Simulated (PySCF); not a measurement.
# CH4S (methanethiol): levels of theory compared

Aim: a comparison of 3 runs (PBE/STO-3G, CCSDT(Q)/STO-3G, UCCSD(T)/STO-3G) of CH4S (methanethiol). Input form: a Python script.

Program for the calculation: PySCF 2.14.0.

2 further runs of the same task are left out: 2 set aside as unsound or not needed.

**What is known from experiment.**

The best-established values are the rotational constants of the main isotopologue, CH₃³²SH, from a global fit to the torsional states vₜ = 0, 1 and 2: A = 3.4279249 ± 0.0000017, B = 0.4320294 ± 0.0000032 and C = 0.4132203 ± 0.0000021 cm⁻¹ [1]. The work includes millimetre and submillimetre spectra of the gas, taken at room temperature and 20–40 µbar [1]. The constants belong to the rho-axis system, so calculated principal-axis values of A and B must be transformed before comparison; C is unaffected by that rotation.

The same fit gives the threefold term of the methyl torsional barrier as V₃ = 441.69136 ± 0.00024 cm⁻¹, and an earlier fit printed beside it is lower by about 0.25 cm⁻¹ [1]. A compiled value is 443.029 ± 0.07 cm⁻¹ [2]. These differences exceed the fitting errors, perhaps because V₃ depends on the other terms in the torsional model.

Reference works give a first ionisation potential of 9.440 ± 0.005 eV [3], a proton affinity of 773.4 kJ/mol [6] and a total dipole moment of 1.52 D [7]. The standard enthalpy of formation of the gas is listed as −22.34 [4] and −22.3 kJ/mol [5], which agree within rounding. Relative to a static calculation, zero-point motion lowers the proton affinity by roughly 20 kJ/mol and normally leaves B and C slightly below their equilibrium values.

The compiled bond lengths are old microwave results: C–S 1.8170 ± 0.0002 Å and S–H 1.3298 ± 0.004 Å [9]. The narrow C–S uncertainty does not cover the difference between effective and equilibrium structures. The C–H length of 1.1045 ± 0.002 Å [9] is doubtful, being longer than is usual for a methyl C–H bond. Also doubtful for the free molecule is the methyl proton shift of 2.00 ppm [8], since such shifts are commonly tabulated for solutions.

Sources

[1] "Rotational spectroscopy of methyl mercaptan CH$_3$$^{32}$SH at millimeter and submillimeter wavelengths" (2019, arXiv:1908.07790)
[2] a printed reference work, on internal rotation barriers of small gas-phase molecules
[3] a printed reference work, on ionization potentials of molecular species
[4] a printed reference work, on thermodynamic data of sulfur compounds
[5] a printed reference work, on standard thermodynamic properties of carbon compounds
[6] a printed reference work, on gas-phase proton affinities of small molecules
[7] a printed reference work, on selected electric dipole moments of small molecules
[8] a printed reference work, on organic acidities, proton shifts and infrared bands
[9] a printed reference work, on bond lengths and angles of small carbon compounds

This is context; the session makes no direct comparison.

### 1 The system as given

CH4S: 6 atoms, total charge 0, spin state singlet. SMILES: `CS`. One bond was lengthened or shortened from a relaxed shape.

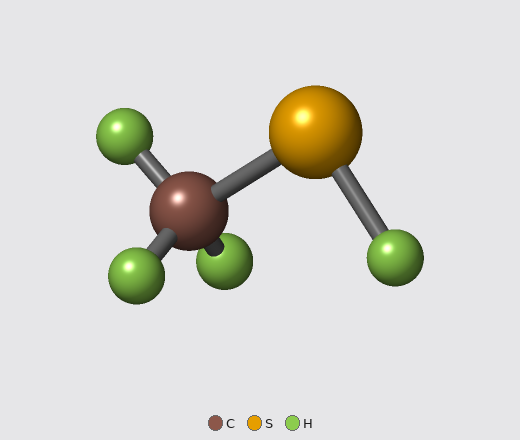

The structure, seen from a chosen angle (carbon brown, sulfur amber, hydrogen green).

### 2 A single-point energy at PBE/STO-3G (run 1)

Contents of input.py:

```python
from pyscf import gto, dft

mol = gto.Mole()
mol.atom = '''
C   -0.118479  -0.549523  -0.370264
S    0.591251  -0.225063   1.258566
H   -1.157369  -0.226653  -0.425164
H   -0.083189  -1.630363  -0.507074
H    0.465291  -0.080493  -1.161324
H    0.433740   1.377050   1.229490
'''
mol.spin = 0
mol.verbose = 4
mol.basis = 'sto-3g'
mol.charge = 0
mol.max_memory = 1860
mol.build()

mf = dft.RKS(mol)
mf.xc = 'pbe'
mf.conv_tol = 1e-10
mf.grids.level = 5
mf.kernel()
if not mf.converged:
    mf = mf.newton().run(mf.mo_coeff, mf.mo_occ)

e_tot = mf.e_tot
print('Final energy', e_tot)
```

Started as:

```sh
$ OMP_NUM_THREADS=1 python input.py
```

Standard output:

```text
PySCF version 2.14.0

[INPUT] num. atoms = 6
[INPUT] num. electrons = 26
[INPUT] charge = 0
[INPUT] spin (= nelec alpha-beta = 2S) = 0
[INPUT] symmetry False subgroup None
[INPUT] Mole.unit = angstrom
[INPUT] Symbol           X                Y                Z      unit          X                Y                Z       unit  Magmom
[INPUT]  1 C     -0.118479000000  -0.549523000000  -0.370264000000 AA   -0.223892861512  -1.038447969149  -0.699697553786 Bohr   0.0
[INPUT]  2 S      0.591251000000  -0.225063000000   1.258566000000 AA    1.117302460875  -0.425307430773   2.378345049689 Bohr   0.0
[INPUT]  3 H     -1.157369000000  -0.226653000000  -0.425164000000 AA   -2.187110435062  -0.428312095311  -0.803443518025 Bohr   0.0
[INPUT]  4 H     -0.083189000000  -1.630363000000  -0.507074000000 AA   -0.157204426576  -3.080939553624  -0.958230984888 Bohr   0.0
[INPUT]  5 H      0.465291000000  -0.080493000000  -1.161324000000 AA    0.879272558225  -0.152109724945  -2.194584301884 Bohr   0.0
[INPUT]  6 H      0.433740000000   1.377050000000   1.229490000000 AA    0.819649809269   2.602247359832   2.323399372891 Bohr   0.0

nuclear repulsion = 55.3597579371229
number of shells = 12
number of NR pGTOs = 54
number of NR cGTOs = 18
basis = sto-3g
ecp = {}

******** <class 'pyscf.dft.rks.RKS'> ********
method = RKS
initial guess = minao
damping factor = 0
level_shift factor = 0
DIIS = <class 'pyscf.scf.diis.CDIIS'>
diis_start_cycle = 1
diis_space = 8
diis_damp = 0
SCF conv_tol = 1e-10
SCF conv_tol_grad = None
SCF max_cycles = 50
direct_scf = True
direct_scf_tol = 1e-13
XC library pyscf.dft.libxc version 7.0.0
    S. Lehtola, C. Steigemann, M. J.T. Oliveira, and M. A.L. Marques.,  SoftwareX 7, 1–5 (2018)
XC functionals = pbe
    J. P. Perdew, K. Burke, and M. Ernzerhof.,  Phys. Rev. Lett. 77, 3865 (1996)
    J. P. Perdew, K. Burke, and M. Ernzerhof.,  Phys. Rev. Lett. 78, 1396 (1997)
    J. P. Perdew, K. Burke, and M. Ernzerhof.,  Phys. Rev. Lett. 77, 3865 (1996)
    J. P. Perdew, K. Burke, and M. Ernzerhof.,  Phys. Rev. Lett. 78, 1396 (1997)
radial grids:
    Treutler-Ahlrichs [JCP 102, 346 (1995); DOI:10.1063/1.469408] (M4) radial grids

becke partition: Becke, JCP 88, 2547 (1988); DOI:10.1063/1.454033
pruning grids: <function nwchem_prune>
grids dens level: 5
symmetrized grids: False
atomic radii adjust function: <function treutler_atomic_radii_adjust>
small_rho_cutoff = 0
Set gradient conv threshold to 1e-05
Initial guess from minao.
tot grids = 180192
init E= -433.217275944679
  HOMO = -0.204519217914708  LUMO = 0.0392756546098491  gap/eV = 6.63400
cycle= 1 E= -433.513861347794  delta_E= -0.297  |g|= 0.193  |ddm|= 2.81
  HOMO = -0.0170694385530545  LUMO = 0.125573262753404  gap/eV = 3.88151
cycle= 2 E= -433.497365653916  delta_E= 0.0165  |g|= 0.259  |ddm|= 0.916
  HOMO = -0.0630273017800768  LUMO = 0.124402606432281  gap/eV = 5.10023
cycle= 3 E= -433.532606005773  delta_E= -0.0352  |g|= 0.026  |ddm|= 0.57
  HOMO = -0.0637694678517803  LUMO = 0.119475105580274  gap/eV = 4.98634
cycle= 4 E= -433.532926972277  delta_E= -0.000321  |g|= 0.00617  |ddm|= 0.0551
  HOMO = -0.0642258500464893  LUMO = 0.118736750404197  gap/eV = 4.97867
cycle= 5 E= -433.532938619819  delta_E= -1.16e-05  |g|= 0.00168  |ddm|= 0.0125
  HOMO = -0.0640161215294094  LUMO = 0.118956561413152  gap/eV = 4.97894
cycle= 6 E= -433.532939803571  delta_E= -1.18e-06  |g|= 6.59e-05  |ddm|= 0.00336
  HOMO = -0.0640363495199767  LUMO = 0.118926863320191  gap/eV = 4.97868
cycle= 7 E= -433.53293980622  delta_E= -2.65e-09  |g|= 3.19e-06  |ddm|= 0.000174
  HOMO = -0.0640362280652605  LUMO = 0.118926525401111  gap/eV = 4.97867
cycle= 8 E= -433.532939806224  delta_E= -4.32e-12  |g|= 5.77e-07  |ddm|= 8.04e-06
  HOMO = -0.0640362581582912  LUMO = 0.118926579354854  gap/eV = 4.97867
Extra cycle  E= -433.532939806225  delta_E= -7.96e-13  |g|= 3.09e-07  |ddm|= 1.84e-06
converged SCF energy = -433.532939806225
Final energy -433.5329398062253
```

Wall time 2.8 s (1 thread of AMD EPYC 7R13 (Zen 3), shared host); peak memory 0.19 GiB.

### 3 A single-point energy at CCSDT(Q)/STO-3G (run 2)

Contents of calc.py:

```python
from pyscf import gto, cc

mol = gto.M(
    atom='''
C   -0.118479  -0.549523  -0.370264
S    0.591251  -0.225063   1.258566
H   -1.157369  -0.226653  -0.425164
H   -0.083189  -1.630363  -0.507074
H    0.465291  -0.080493  -1.161324
H    0.433740   1.377050   1.229490
''',
    basis='sto-3g',
    max_memory=1860,
    spin=0,
    verbose=4,
)

calc0 = mol.RHF()
calc0.conv_tol = 1e-10
calc0.kernel()
if not calc0.converged:
    calc0 = calc0.newton().run(calc0.mo_coeff, calc0.mo_occ)

mycc = cc.CCSDT(calc0, frozen=6)
mycc.kernel()
e_bracket, e_q = mycc.ccsdt_q()
e_tot = mycc.e_tot + e_q
print('Final energy', e_tot)
```

Started as:

```sh
$ OMP_NUM_THREADS=1 python calc.py
```

Standard output:

```text
PySCF version 2.14.0

[... 56 lines left out ...]
converged SCF energy = -432.857843557336
[... 16 lines left out ...]
WARN: A large `blksize` is being used, which may cause large memory consumption
[... 12 lines left out ...]
Init t2, MP2 energy = -432.945484568971  E_corr(MP2) -0.087641011635
[... 12 lines left out ...]
RCCSDT converged
[... 5 lines left out ...]
Final energy -432.9818390953984
```

It took 1.9 s on 1 thread of AMD EPYC 7R13 (Zen 3), shared host; peak memory 0.12 GiB.

### 4 The energy at UCCSD(T)/STO-3G (run 3)

Contents of job.py:

```python
from pyscf import gto, cc

molecule = gto.M(
    atom='''
C     -0.223893    -1.038448    -0.699698
S      1.117302    -0.425307     2.378345
H     -2.187110    -0.428312    -0.803444
H     -0.157204    -3.080940    -0.958231
H      0.879273    -0.152110    -2.194584
H      0.819650     2.602247     2.323399
''',
    unit='bohr',
    max_memory=1860,
    basis='sto-3g',
    charge=0,
    verbose=3,
)

mf = molecule.UHF()
mf.conv_tol = 1e-10
mf.kernel()
if not mf.converged:
    mf = mf.newton().run(mf.mo_coeff, mf.mo_occ)
for _ in range(3):
    mo, _, stable, _ = mf.stability(return_status=True)
    if stable:
        break
    mf.kernel(mf.make_rdm1(mo, mf.mo_occ))

mycc = cc.CCSD(mf, frozen=6)
mycc.kernel()
e_t = mycc.ccsd_t()
e_final = mycc.e_tot + e_t
print(f'total energy: {e_final:.8f} hartree')
```

Started as:

```sh
$ OMP_NUM_THREADS=1 python job.py
```

Standard output:

```text
converged SCF energy = -432.857843650225  <S^2> = 1.811884e-13  2S+1 = 1
<class 'pyscf.scf.uhf.UHF'> wavefunction is stable in the internal stability analysis
E(UCCSD) = -432.9811172084115  E_corr = -0.1232735581863924
UCCSD(T) correction = -0.000499847955332902
total energy: -432.98161706 hartree
```

Wall time 0.89 s (1 thread of AMD EPYC 7R13 (Zen 3), shared host); peak memory 0.12 GiB.

### 5 All runs side by side

```csv
run,level,integration grid,frozen core orbitals,energy (Eh),dipole moment (D) of the reference,HOMO energy (eV),LUMO energy (eV),wall time
1,PBE/STO-3G,5,–,-433.532940,0.83,-1.74,3.24,2.8 s
2,CCSDT(Q)/STO-3G,–,6,-432.981839,0.86,-6.99,9.46,1.9 s
3,UCCSD(T)/STO-3G,–,6,-432.981617,0.86,-6.99,9.46,0.89 s
```

### 6 Outcome

| quantity | value |
| --- | --- |
| run 3: total energy | -432.98162 Eh |
| run 3: dipole moment (Hartree–Fock density) | 0.86 D |
| run 3: HOMO energy (Hartree–Fock orbitals) | -6.99 eV |
| run 3: LUMO energy (Hartree–Fock orbitals) | 9.46 eV |
| run 3: HOMO–LUMO gap (Hartree–Fock orbitals) | 16.46 eV |
| run 3: correlation energy (6 core orbitals frozen) | -123.8 mEh |
| run 3: (T) correction | -0.50 mEh |
| run 3: T1 diagnostic | 0.005 |

**Reading.** In runs 1, 2, 3 the basis is minimal, so the values are rough. All runs together took 5.5 s, the longest 2.8 s.
